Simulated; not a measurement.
# MnSi: relaxing the atoms, elastic constants and relaxing cell and atoms

Aim: for MnSi, 4 runs in a chain (relaxing the atoms, elastic constants and relaxing cell and atoms).

Computed with an electronic-structure code (DFT PBE, scalar-relativistic, plane waves, PAW, unless a step's input says otherwise).

**The experiment to reproduce.**

The cubic lattice parameter is 4.5598 ± 0.0002 Å at 298 K, from X-ray measurements on a Bridgman-grown single crystal with a resistivity ratio of 230 [5]. Thermal expansion makes this larger than the static, zero-kelvin value by roughly 0.01 Å, and zero-point motion adds a smaller shift of the same sign.

The zone-centre phonons are known from two techniques. Raman scattering on a single crystal at 17 K resolves all nine predicted lines [1]:
- E: 196.9 and 323.4 cm⁻¹ (± 0.2)
- T₂: 200.9 and 318.6 cm⁻¹ (± 0.2); 244, 332 and 452 cm⁻¹ (± 1)
- A₁: 271 and 402 cm⁻¹ (± 1)

The 332 cm⁻¹ line is very weak and shows only as a shoulder on its stronger T₂ neighbour; its identification is supported by comparison with isostructural FeSi [1]. All the phonons harden on cooling, by about 3 to 6 cm⁻¹ between room temperature and 17 K [1].

Inelastic neutron scattering on floating-zone crystals at 40 K gives, at Γ and with an uncertainty of 0.5 meV, E modes at 24.3 and 40.0 meV, A modes at 33.6 and 49.7 meV, and T modes at 24.8, 30.2, 39.4, 41.4 and 55.9 meV [3]. After conversion of units, the two sets agree to about 2 cm⁻¹, within the neutron uncertainty, although the Raman data were taken in the magnetically ordered state and the neutron data above it. At R the lowest and highest modes lie at 21.7 and 53.6 meV [3].

For a floating-zone crystal, magnetometry puts the onset of helical order at 29.5 K; in fields above 6000 Oe the magnetisation saturates at 0.4 μB per Mn [6]. This is the moment of the field-polarised state. Spin fluctuations, which a static mean-field calculation omits, lower it.

Pressure suppresses the order. Weak transverse-field μSR on a single crystal gives these transition temperatures [4]:
- 0.23 GPa: 26.42 ± 0.07 K
- 0.68 GPa: 19.89 ± 0.06 K
- 1.11 GPa: 13.32 ± 0.04 K
- 1.25 GPa: 10.06 ± 0.04 K
- 1.39 GPa: 5.32 ± 0.07 K

At the highest of these pressures the fitted transition width is about 1 K, a sizeable fraction of the transition temperature itself. Thermal expansion measured with strain gauges under pressure places the loss of magnetic order at about 1.58 GPa, with the volume discontinuity of a first-order transition [8].

In the helical state at 5 K, zero-field μSR on a Czochralski-grown crystal gives a local field of 911 ± 2 G at one muon site, and a distribution between 959 ± 3 and 2071 ± 3 G at the other three [2]. These are fitted totals of dipolar and contact fields, so a calculation must include the implanted muon.

The complex refractive index at 532.3 nm and room temperature is 3.28 + 2.36i [1].

The molar heat capacity is 10.99 cal/(mol·°C) at 293 K, a compiled value from a reference work [7].

Sources

[1] "A Raman study of the temperature and magnetic field dependence of electronic and lattice properties in MnSi" (2014, arXiv:1401.2003)
[2] "Understanding the $\mu$SR spectra of MnSi without magnetic polarons" (2014, arXiv:1405.0140)
[3] "Chern numbers of topological phonon band crossing determined with inelastic neutron scattering" (2022, arXiv:2207.12142)
[4] "Origin of the suppression of magnetic order in MnSi under hydrostatic pressure" (2024, arXiv:2411.09569)
[5] "On the nature of the phase transition in the itinerant helimagnet MnSi" (2007, arXiv:cond-mat/0702460)
[6] "Magnetic molecular orbitals in MnSi" (2022, arXiv:2206.13699)
[7] a printed reference work, on specific heat of refractory nitrides, aluminides and silicides
[8] "Pressure Collapse of the Magnetic Ordering in MnSi via Thermal Expansion" (2009, arXiv:0901.4435)

Compared below:

“Strain in epitaxial MnSi films on Si(111) in the thick film limit studied by polarization-dependent extended x-ray absorption fine structure”, 2016, arxiv:1611.07736 quotes, for a bulk crystal of MnSi at 300 K: lattice constant a 4.556 Å.

How close the calculation comes is told below.

## (1) The starting structure

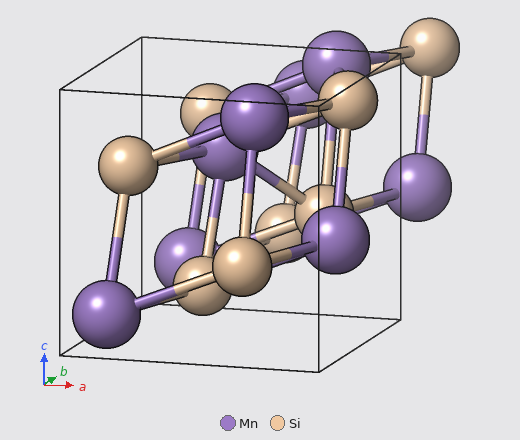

Start, viewed slightly off an axis; manganese light purple, silicon light orange. 1×2×1 cells are drawn.

Structure file:

```cif
data_structure
_symmetry_space_group_name_H-M 'P2_13'
_symmetry_Int_Tables_number 198
_cell_length_a 4.5580
_cell_length_b 4.5580
_cell_length_c 4.5580
_cell_angle_alpha 90.000
_cell_angle_beta 90.000
_cell_angle_gamma 90.000
_cell_volume 94.69
loop_
_atom_site_label
_atom_site_type_symbol
_atom_site_symmetry_multiplicity
_atom_site_Wyckoff_symbol
_atom_site_fract_x
_atom_site_fract_y
_atom_site_fract_z
_atom_site_occupancy
Mn1 Mn 4 a 0.13700 0.13700 0.13700 1
Si1 Si 4 a 0.84500 0.84500 0.84500 1
```

## (2) Relaxing the atoms: MnSi, moments ++++

input.yaml reads:

```yaml
crystal:
  lattice:
    - [4.558, 0.0, 0.0]
    - [0.0, 4.558, 0.0]
    - [0.0, 0.0, 4.558]
  atoms:
    - { symbol: Mn, position: [0.137, 0.137, 0.137], spin: 1.0 }
    - { symbol: Mn, position: [0.637, 0.363, 0.863], spin: 1.0 }
    - { symbol: Mn, position: [0.863, 0.637, 0.363], spin: 1.0 }
    - { symbol: Mn, position: [0.363, 0.863, 0.637], spin: 1.0 }
    - { symbol: Si, position: [0.845, 0.845, 0.845] }
    - { symbol: Si, position: [1.345, -0.345, 0.155] }
    - { symbol: Si, position: [0.155, 1.345, -0.345] }
    - { symbol: Si, position: [-0.345, 0.155, 1.345] }
magnetization:
  spin_polarized: true
scf:
  occupations: { method: fermi_dirac, width: 0.05 }
output:
  forces: true
  stress: true
  populations: true
  write_density: true
  write_potential: true
  elf: true
  volumetric_format: npy
hamiltonian:
  xc: pbe
relax:
  f_tol: 0.002
kpoints:
  mp_grid: { grid: [10, 10, 10] }
```

Command:

```bash
$ dft run input.yaml --threads 8 --pin off --max-ram 16384MiB --backend cpu --events-out ev --progress --plain --runs-dir out
```

Standard output:

```text
Warning: output.stress: scf.convergence.dr2_threshold = 4e-9 eV (the default of a walk held to its f_tol) is looser than the 8e-10 eV advised for a printed stress (1e-10 eV for each atom of the cell: 8). What an SCF threshold leaves in a stress goes as its square root, and in the free energy as the threshold itself, and one threshold admits the most on a small cell: of the crystals measured, under no hybrid functional and no lock of the moments, on runs that ended without the residual-converged pass, on stresses that held no estimate of that error, the worst erred by over 100 MPa in a component at 1e-7 eV an atom and by under 5 at 1e-10. Every solve of this run answers to scf.convergence.dr2_threshold, and the tensor of one is reported: a single SCF on the reported geometry and on this run's grids (its basis.xc_grid and basis.ecutrho_ratio typed), with scf.convergence.dr2_threshold at 8e-10 eV or tighter, prints it and tightens no other solve. Else set scf.convergence.dr2_threshold to 8e-10 eV or tighter. The threshold is an SCF's pass mark: one that does not reach it within its budget of iterations ends unconverged, or closes short of it on a stop that the run arms, and scf.convergence.dr2_threshold's page says what that costs each kind of run
Warning: RAYON_NUM_THREADS=8 ignored (pool sized by the plan → 8); use --threads N
Engine: dft, aarch64-unknown-linux-gnu
Pseudopotentials: kind: paw
Pseudopotential: Mn, paw, valence charge 15, recommended cutoff 420 eV (normal), Mn.paw
Pseudopotential: Si, paw, valence charge 4, recommended cutoff 420 eV (normal), Si.paw
Functional definition: PBE
  parameter kappa = 0.804
  parameter beta = 0.06672455060314922
  exchange = pbe_x(kappa = kappa, mu = beta*pi^2/3)
  correlation = pbe_c(beta = beta)
Crystal: 8 atoms, lattice volume = 94.694 Å³
Basis set: ecut = 420 eV, 1863 PW (Γ), exchange–correlation on 64×64×64 points (8 copies of the dense FFT grid, shifted against one another)
Bands: 48, of which v1, the nominal top of the filled ones, is band 38 counted from 1 (37 counted from 0)
Symmetry: 12 space group operations
Space group: P213 (ITA 198), of the structure as read, at distance tolerance 4.6e-5 Å
Magnetic group: BNS 198.9 (UNI 1511), of the structure as read, at distance tolerance 4.6e-5 Å
k-points: 76 of 1000 (time reversal used)
Non-local potential: Mn, projectors of the file, l = 0: 3, l = 1: 2, l = 2: 3, l = 3: 1
Non-local potential: Si, projectors of the file, l = 0: 2, l = 1: 2, l = 2: 2
PAW form: soft (Blöchl's): semilocal exchange-correlation on the pseudo side does not see the compensation charge
PAW one-centre angular grid: Mn, 590 points (default); XC on 64 Gauss nodes
PAW one-centre angular grid: Si, 110 points (default); XC on 64 Gauss nodes
Initial density: superposition of atomic densities (chi_scale 0.1, normalization cell)
Starting moments: Σ|m| = 4 μB on 4 of 8 sites
Initial wavefunctions: pseudopotential atomic-orbital guess
Functional: x = pbe(κ = 0.804, μ = 0.2195149727645171), c = pbe(β = 0.06672455060314922)
SCF iter   1: F=—  HF=-18140.010405 eV  |F-HF|=—  |Δ(HF+E_count)|=         —  Δρ=4.74e-2 (↑4.74e-2 ↓4.38e-2)  dr2=5.21e0  dr2_m=1.51e-1  M=3.546 μB ∫|m|=3.895 μB  β_m=0.30  ethr=3.10e-3  ⟨swp⟩=6.7  Hψ=27603  notcnv=0  defer=5
Mixer restart at iter 1: flushing history
preconditioner: auto → Kerker (q_TF=auto, 2.630 Å⁻¹)  [metal: Δε(μ)=0.002 eV  Ē_g=6.368 eV  σ=0.050 eV  W_gap=0.01  n_scr=26 (ndim 8)  ℏωp=25.3 eV  f_vac=0.000  D(μ)=6.66/eV (n_scr^D=80)]
spin=Collinear: Kerker preconditioning applied to the charge; magnetization (m = ρ↑ − ρ↓) channel mixes plain (no charge-response kernel on spin).
SCF iter   2: F=—  HF=-18137.318713 eV  |F-HF|=—  |Δ(HF+E_count)|=    2.69e0  Δρ=2.31e-2 (↑2.31e-2 ↓1.93e-2)  dr2=9.44e-1  dr2_m=1.35e-1  M=3.760 μB ∫|m|=4.134 μB  β_m=0.34  ethr=3.10e-3  ⟨swp⟩=2.6  Hψ=12639  notcnv=0  defer=247
SCF iter   3: F=—  HF=-18139.267691 eV  |F-HF|=—  |Δ(HF+E_count)|=    1.95e0  Δρ=2.04e-2 (↑2.04e-2 ↓1.37e-2)  dr2=8.99e-1  dr2_m=8.79e-2  M=3.831 μB ∫|m|=4.246 μB  β_m=0.49  ethr=1.24e-3  ⟨swp⟩=2.0  Hψ=8351  notcnv=0  defer=247
SCF iter   4: F=—  HF=-18142.139809 eV  |F-HF|=—  |Δ(HF+E_count)|=    2.87e0  Δρ=8.71e-3 (↑8.71e-3 ↓5.84e-3)  dr2=2.81e-1  dr2_m=1.24e-2  M=3.889 μB ∫|m|=4.424 μB  β_m=0.72  ethr=1.18e-3  ⟨swp⟩=3.0  Hψ=12734  notcnv=0  defer=247
SCF iter   5: F=—  HF=-18142.207264 eV  |F-HF|=—  |Δ(HF+E_count)|=         —  Δρ=5.76e-3 (↑4.75e-3 ↓5.76e-3)  dr2=8.05e-2  dr2_m=5.01e-4  M=3.940 μB ∫|m|=4.584 μB  β_m=0.72  ethr=3.70e-4  ⟨swp⟩=3.0  Hψ=14166  notcnv=0  defer=226
Mixer restart at iter 5: flushing history
SCF iter   6: F=—  HF=-18142.274729 eV  |F-HF|=—  |Δ(HF+E_count)|=   6.75e-2  Δρ=3.86e-3 (↑3.86e-3 ↓1.48e-3)  dr2=1.42e-2  dr2_m=1.45e-3  M=3.969 μB ∫|m|=4.630 μB  β_m=0.62  ethr=1.06e-4  ⟨swp⟩=2.9  Hψ=14183  notcnv=0  defer=226
SCF iter   7: F=—  HF=-18142.261126 eV  |F-HF|=—  |Δ(HF+E_count)|=   1.36e-2  Δρ=1.93e-3 (↑1.12e-3 ↓1.93e-3)  dr2=9.05e-3  dr2_m=1.65e-4  M=3.961 μB ∫|m|=4.620 μB  β_m=0.70  ethr=1.87e-5  ⟨swp⟩=2.0  Hψ=13758  notcnv=0  defer=226
SCF iter   8: F=—  HF=-18142.263846 eV  |F-HF|=—  |Δ(HF+E_count)|=   2.72e-3  Δρ=3.30e-4 (↑3.30e-4 ↓1.62e-4)  dr2=5.02e-5  dr2_m=3.45e-5  M=3.967 μB ∫|m|=4.635 μB  β_m=0.85  ethr=1.19e-5  ⟨swp⟩=2.0  Hψ=11014  notcnv=0  defer=224
SCF iter   9: F=—  HF=-18142.263784 eV  |F-HF|=—  |Δ(HF+E_count)|=   6.18e-5  Δρ=1.10e-4 (↑1.10e-4 ↓9.12e-5)  dr2=9.13e-6  dr2_m=6.38e-6  M=3.967 μB ∫|m|=4.637 μB  β_m=0.92  ethr=6.60e-8  ⟨swp⟩=2.0  Hψ=11090  notcnv=0  defer=222
SCF iter  10: F=—  HF=-18142.263779 eV  |F-HF|=—  |Δ(HF+E_count)|=   5.22e-6  Δρ=2.40e-5 (↑2.40e-5 ↓1.13e-5)  dr2=1.94e-7  dr2_m=2.12e-7  M=3.967 μB ∫|m|=4.639 μB  β_m=0.96  ethr=1.20e-8  ⟨swp⟩=2.5  Hψ=12395  notcnv=0  defer=222
SCF iter  11: F=—  HF=-18142.263779 eV  |F-HF|=—  |Δ(HF+E_count)|=   2.70e-7  Δρ=5.49e-6 (↑5.49e-6 ↓2.12e-6)  dr2=4.47e-8  dr2_m=2.53e-9  M=3.967 μB ∫|m|=4.639 μB  β_m=0.98  ethr=2.55e-10  ⟨swp⟩=2.4  Hψ=14109  notcnv=0  defer=222
SCF iter  12: F=-18142.263779 eV  HF=-18142.263779 eV  |F-HF|=1.76e-9  |Δ(HF+E_count)|=   5.21e-9  Δρ=8.51e-7 (↑8.51e-7 ↓6.18e-7)  dr2=1.94e-9  dr2_m=1.38e-11  M=3.967 μB ∫|m|=4.639 μB  ethr=5.89e-11  ⟨swp⟩=5.2  Hψ=40142  notcnv=0
SCF 1 converged in 12 iterations: F = -18142.263779 eV  dr2 = 1.94e-9
relax step   1: F+E_penalty+E_count = -18142.26377893 eV  Δ(F+E_penalty+E_count) = +0.000e0 eV  max|allowed force component| = 9.553e-2 eV/Å  Δτ_max = 0.0000 Å  (12 SCF iters, accepted)
[... 13 lines left out ...]
relax step   2: F+E_penalty+E_count = -18142.26667448 eV  Δ(F+E_penalty+E_count) = -2.896e-3 eV  max|allowed force component| = 4.420e-2 eV/Å  Δτ_max = 0.0060 Å  (6 SCF iters, dr2 threshold 5.70e-7 eV, accepted)
[... 10 lines left out ...]
relax step   3: F+E_penalty+E_count = -18142.26746858 eV  Δ(F+E_penalty+E_count) = -7.941e-4 eV  max|allowed force component| = 6.765e-4 eV/Å  Δτ_max = 0.0052 Å  (7 SCF iters, dr2 threshold 1.22e-7 eV, accepted)
[... 6 lines left out ...]
relax step   4: F+E_penalty+E_count = -18142.26746859 eV  Δ(F+E_penalty+E_count) = -1.031e-8 eV  max|allowed force component| = 6.764e-4 eV/Å  Δτ_max = 0.0000 Å  (2 SCF iters, accepted)
NSCF: frozen V_eff on 76 k-points
the band table was solved once a step of the walk had ended and its energy, with any forces and stress, was formed, with the checks that follow a solve (29984 applications of the Hamiltonian). They found nothing against the state; the energy, forces and stress were not computed again (output.eigenvalues in the input reference)
an SCF from ferrimagnetic starting moments (-2.00, 2.00, 2.00, 2.00, 0.00, 0.00, 0.00, 0.00 Bohr magnetons, atom by atom) was not made, so that it is not known whether that order lies lower: the deck asks for what bars it, or types moments that do (magnetization.spin_polarized, in the input reference, names some of the keys), or the run goes by scf.lower_state_search: light, the default, which as a rule tries one only behind a close that has lost an order of both signs, or on which an open d or half-filled 4f shell of a PAW file has lost a moment that was set nearer to Hund's than to what is left; or, under a Hubbard U, one that names an f shell that the input leaves bare beside given moments, or a larger moment for a shell of low spin that is given one. standard, with a start from the atoms, tries one behind each close (in a relaxation, ahead of its steps or at their end). To set out from that order, type those moments (crystal.atoms[].spin; where shells were raised to Hund's moment, beside crystal.symmetry.detect: false) under scf.lower_state_search: light. The bands of the close that named these starting moments, or of the one ahead of a search that led to it (under cold or Methfessel-Paxton smearing those of the Gaussian ahead of it) read a cost of +233.76 meV for the turn to them, carried on from a small turn (+233.76 by the pairs of d shells alone)
SCF converged after 2 iterations
Magnetization: 3.9638 μB (39.9819 up, 36.0181 down)
Absolute magnetization: 4.6295 μB (∫|ρ↑−ρ↓|, with the PAW one-centre terms)
Spin contamination: 0.0744 ħ² per cell (⟨S²⟩ above its minimum at these occupations)
Per-site moments (μB) at R_I (Å): [(1.0074749071403362, 0.9467417220782232), (1.0074749071403364, 0.9467417220782232), (1.0074749071403373, 0.9467417220782232), (1.0074749071403364, 0.9467417220782232), (-0.04198647105267197, 0.9467417220782232), (-0.04198647105267179, 0.9467417220782232), (-0.0419864710526716, 0.9467417220782232), (-0.041986471052671726, 0.9467417220782232)]
Free energy (F): -18142.267469 eV
Harris-Foulkes:  -18142.267469 eV  (|F-HF|=3.46e-10)
Internal energy: -18142.230518 eV  (E = F + TS)
E sigma→0 (E₀):  -18142.248993 eV
Entropy (-TS):   -0.036951 eV (-4.619 meV/atom)
Fermi energy:    15.609336 eV
--- Per-component energies (eV) ---
  E_band       = -752.445023
  E_kinetic    = 1414.221106
  E_local      = -8638.443509  (includes V_loc(G=0)·N_el)
  E_nonlocal   = 1052.127773
  E_hartree    = 3702.902592
  E_xc         = -690.008518
  E_vxc        = -788.882160  (∫ρ·V_xc dr)
  E_paw        = -7245.479564  (= ΣΔE_a)
  E_vpaw       = -1197.271955  (= ΣTr[D̂ρ^β])
  E_aug_tail   = -0.000012  (compensation charges beyond the density's cutoff)
  E_ewald      = -7737.550384
  E_smearing   = -0.036951  (= −TS)
  E_closure    = 0.000000  (closes the sum)
  Σ components = -18142.267469   (vs F -18142.267469, Δ=0.00e0)
--- Forces (eV/Å), atoms counted from 1 ---
  atom   1  Mn     0.00037147     0.00037147     0.00037147
  atom   2  Mn     0.00037147    -0.00037147    -0.00037147
  atom   3  Mn    -0.00037147     0.00037147    -0.00037147
  atom   4  Mn    -0.00037147    -0.00037147     0.00037147
  atom   5  Si    -0.00067640    -0.00067640    -0.00067640
  atom   6  Si    -0.00067640     0.00067640     0.00067640
  atom   7  Si     0.00067640    -0.00067640     0.00067640
  atom   8  Si     0.00067640     0.00067640    -0.00067640
  max |Σ_I F_I| component: 1.84e-17 eV/Å
--- Stress (GPa, compression-positive) ---
       -5.204701       0.000000      -0.000000
        0.000000      -5.204701       0.000000
       -0.000000       0.000000      -5.204701
  P = ⅓ Tr σ = -5.2047 GPa (-52.047 kbar)
--- Band table (eV; the first three rows and the last of 152) ---
  k-point 0 ↑: bands = ["-63.9386", "-63.9150", "-63.9150", "-63.9150", "-32.7865", "-32.7865", "-32.7865", "-32.7189", "-32.7189", "-32.7117", "-32.7117", "-32.7117", "-32.6229", "-32.6229", "-32.6229", "-32.5653", "2.8754", "7.8498", "7.8498", "7.8498", "10.7572", "10.7572", "10.7572", "12.1088", "12.1088", "12.1088", "12.6155", "12.9159", "12.9159", "13.1713", "13.1713", "13.1713", "13.7008", "13.7008", "13.7008", "15.1904", "15.1904", "15.1904", "15.2483", "15.2483", "16.3055", "16.3055", "16.3055", "18.4381", "18.4381", "18.4381", "19.1951", "19.1951"]
[... 3 lines left out ...]
--- Relaxed structure (4 steps of the walk, 4 accepted, 0 SCFs on fresh bases) ---
  F+E_penalty+E_count = -18142.26746859 eV   max|allowed force component| = 6.764e-4 eV/Å
  atoms:
    - { symbol: Mn, position: [0.135582109122125, 0.135582109122125, 0.135582109122125] }
    - { symbol: Mn, position: [0.635582109122125, 0.364417890877875, 0.8644178908778751] }
    - { symbol: Mn, position: [0.8644178908778751, 0.635582109122125, 0.364417890877875] }
    - { symbol: Mn, position: [0.364417890877875, 0.8644178908778751, 0.635582109122125] }
    - { symbol: Si, position: [0.8448636450988761, 0.8448636450988761, 0.8448636450988761] }
    - { symbol: Si, position: [1.344863645098876, -0.344863645098876, 0.15513635490112393] }
    - { symbol: Si, position: [0.15513635490112393, 1.344863645098876, -0.344863645098876] }
    - { symbol: Si, position: [-0.344863645098876, 0.15513635490112393, 1.344863645098876] }
--- Löwdin populations: 8 sites ---
  site symbol       q [e]    m [muB]
     0     Mn     14.6645     1.0969
     1     Mn     14.6645     1.0969
     2     Mn     14.6645     1.0969
     3     Mn     14.6645     1.0969
     4     Si      4.1006    -0.1034
     5     Si      4.1006    -0.1034
     6     Si      4.1006    -0.1034
     7     Si      4.1006    -0.1034
  spilling = 0.012366 (of n_electrons = 76.000000)
```

Run time: 74 s. Hardware: 8 threads of Arm Neoverse N1, shared host; peak memory 1 GiB.

Relaxation path:

| step | energy from step 1 (eV/cell) | largest force component (eV/Å) |
| --- | --- | --- |
| 1 | 0.0000 | 0.0955 |
| 2 | -0.0029 | 0.0442 |
| 3 | -0.0037 | 0.0007 |
| 4 | -0.0037 | 0.0007 |

Step 1 is the start.

By site:

```csv
atom,moment in the atom's sphere (μB),Löwdin electrons
Mn1,1.01,14.66
Mn2,1.01,14.66
Mn3,1.01,14.66
Mn4,1.01,14.66
Si5,-0.04,4.10
Si6,-0.04,4.10
Si7,-0.04,4.10
Si8,-0.04,4.10
```

The Löwdin counts miss 0.94 of the 76 electrons, which the atomic orbitals do not span, so they are no charges.

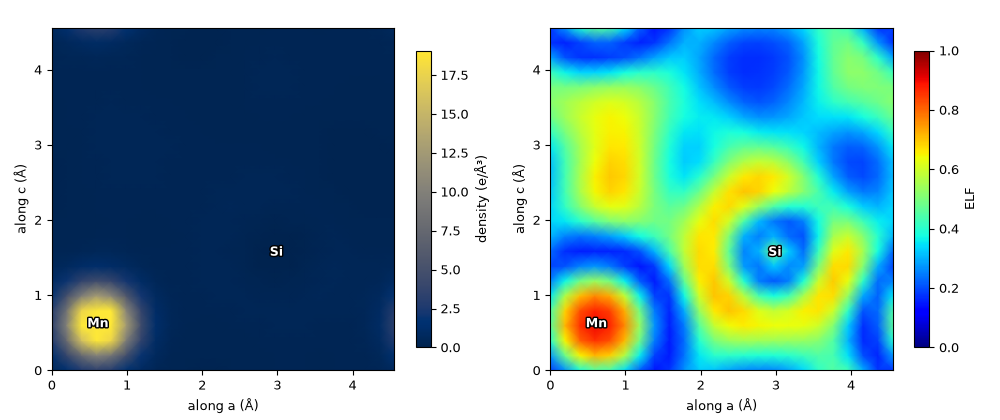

Density (left) and ELF (right) in a lattice plane of the grid's cell (edges 4.56 and 4.56 Å, at 0.136 of the third edge), which holds Mn and Si. Only atoms in the plane are labelled; the density scale stops at 19.07 e/Å³. Both are smooth fields of the valence electrons: close to the nuclei they are not physical.

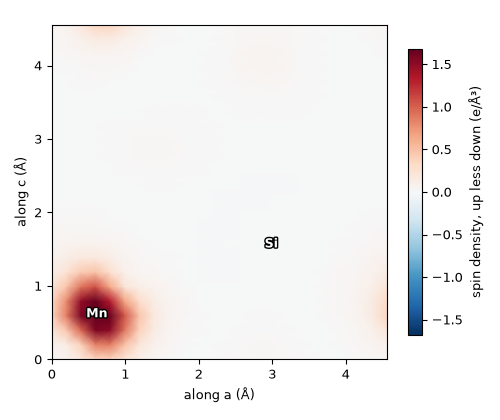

Spin density in a lattice plane of the grid's cell (edges 4.56 and 4.56 Å, at 0.136 of the third edge), which holds Mn and Si.

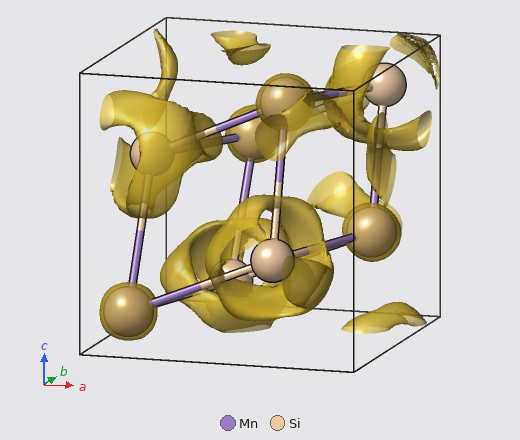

Surface of ELF = 0.67, drawn in one cell.

Maxima of ELF outside the ion cores: 0.74 beside Si, off the lines to its neighbours, 0.9 Å from Si; 0.73 on the Si–Mn line, 1.0 Å from Si.

(Continued in part 2 of 4.)
